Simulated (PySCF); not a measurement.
# CH3F: core binding energies

Aim: predict the core binding energies of CH3F (`CF`).

Programs: PySCF 2.14.0, with density-fitted response routines of our own. Each step states its level of theory. These are calculated values for one molecule in the gas phase, unless marked as measured. Atoms are numbered from 0 throughout.

### Step 1. The starting structure

5 atoms, charge 0, multiplicity 1; geometry from: PBE0-D3(BJ)/def2-TZVP.

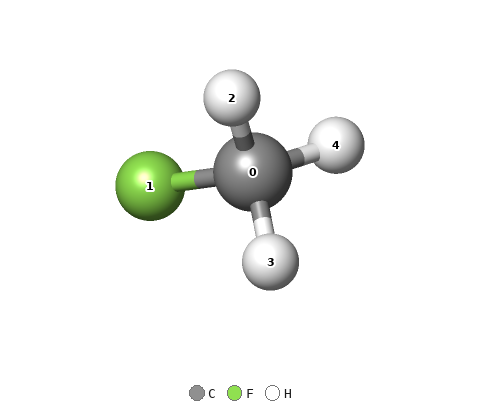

As it starts; carbon grey, fluorine green, hydrogen white, atoms numbered.

### Step 2. X-ray photoelectron lines: SCAN, X2C

The job: settings as JSON, then the geometry in Å.

```
{"job": {"kind": "xps", "metal_2p": true}, "charge": 0, "multiplicity": 1}
C     -0.710564     0.106714     0.073688
F      0.643383    -0.094877    -0.066885
H     -0.988357    -0.048631     1.118595
H     -0.952557     1.128712    -0.226412
H     -1.245375    -0.602859    -0.561626
```

Level: delta-SCF UKS SCAN, pcX-2 on the ionised atom (unc-x2c-TZVPall on a metal), pcseg-1 elsewhere, spin-free X2C.

What will the session give for the following? C1s binding energies, SCAN/pcX-2; F1s binding energies, SCAN/pcX-2. Wanted: C1s binding energies, SCAN/pcX-2; F1s binding energies, SCAN/pcX-2.

The runs gave:

| quantity | value |
| --- | --- |
| C1s binding energies, SCAN/pcX-2 | C0 293.50 eV |
| F1s binding energies, SCAN/pcX-2 | F1 692.78 eV |

**Sources of the measured values.**

The species is fluoromethane, a symmetric top of C₃ᵥ symmetry, and most of the values are compiled ones from reference works. The compiled geometry has a C–F bond of 1.383 Å, a C–H bond of 1.100 Å and an H–C–H angle of 110.6° [6]; a rounded C–F length of 139 pm is also tabulated [10]. Hard X-ray diffraction on the fluid near and above its critical point gave a C–F distance of 1.416 ± 0.008 Å, independent of density [9]. This distance, called an equilibrium one in the source, comes from a Debye-equation fit with a separate displacement parameter [9]. It exceeds the compiled 1.383 Å by 0.033 Å, about four times its stated uncertainty, and is unusually long for this molecule, so it is a poor reference for the free-molecule geometry. The rotational constant B, perpendicular to the symmetry axis, is 25536.12 MHz [8]. An older microwave value of 0.851204 cm⁻¹ [7] is about 0.07% lower on conversion; the former is preferred because it matches the well-established ground-state constant.

The C–F stretch ν₃ of the isolated monomer lies at 1048.6 cm⁻¹ in the infrared [13]. An older compiled value puts the CH₃ deformation ν₂ at 1468 cm⁻¹ [14], but this figure is closer to the degenerate deformation ν₅, which lies slightly above ν₂, so the assignment is doubtful. The electric dipole moment is given as 6.19 × 10⁻³⁰ C m [1], 1.85 D [2] and 1.858 D [3], which agree to within 0.01 D. The mean static polarisability, from the dielectric constant, is 3.30 × 10⁻⁴⁰ C² m² J⁻¹ [1].

Photoelectron spectroscopy gives an adiabatic ionisation energy of 12.54 eV and a vertical one of 13.05 eV for the 2e orbital [4]; another compilation has 12.47 eV for the first ionisation energy [5]. The vertical value is the one to set beside a calculation at the fixed geometry of the neutral molecule. Core-level binding energies from X-ray photoelectron spectroscopy are 293.6 ± 0.2 eV for C 1s and 692.4 ± 0.2 eV for F 1s [11]. The proton affinity is 598.9 kJ/mol [12], and the C–F bond strength, for dissociation into CH₃ and F, is 460 kJ/mol [10]. Relative to a static calculation, anharmonicity lowers the C–F stretch by roughly 20–30 cm⁻¹, zero-point energy lowers the bond strength by roughly 25 kJ/mol, and the dielectric polarisability includes a positive vibrational part beyond the electronic one.

The compiled ¹H NMR shifts of the methyl protons are 4.26 ppm [18], 4.3 ppm [17] and 4.5 ppm [16], and the geminal ²J(H–H) coupling is −9.6 Hz [15]; these are suited only to coarse comparison.

Sources

[1] a printed reference work, on molecular polarisabilities and hyperpolarisabilities of small molecules
[2] a printed reference work, on gas-phase electric dipole moments of small molecules
[3] a printed reference work, on permittivity and dipole moments of gases
[4] a printed reference work, on ionization energies of small gas-phase molecules
[5] a printed reference work, on gas-phase proton affinities and ionisation energies
[6] a printed reference work, on calculated and experimental geometries of small molecules
[7] a printed reference work, on microwave rotational spectroscopy of symmetric top molecules
[8] a printed reference work, on rotational energy levels of symmetric rotor molecules
[9] "The structure of fluid trifluoromethane and methylfluoride" (2000, arXiv:cond-mat/0006157)
[10] a printed reference work, on naming, properties and preparation of alkyl halides
[11] a printed reference work, on core-level binding energies of small gas molecules
[12] a printed reference work, on gas-phase proton affinities of small molecules
[13] a printed reference work, on infrared predissociation spectroscopy of size-selected molecular clusters
[14] a printed reference work, on photoelectron spectra of fluoromethanes and halogenated ethane
[15] a printed reference work, on geminal proton coupling constants in NMR spectroscopy
[16] a printed reference work, on proton NMR chemical shifts of organic groups
[17] a printed reference work, on proton NMR shifts, units and azeotrope tables
[18] a printed reference work, on proton NMR chemical shifts and substituent effects

Time and hardware: the PySCF run behind this (5 atoms in its input) took 13 s on 2 threads of Intel Xeon at 2.5 GHz (Skylake/Cascade Lake). The host was shared with other jobs.
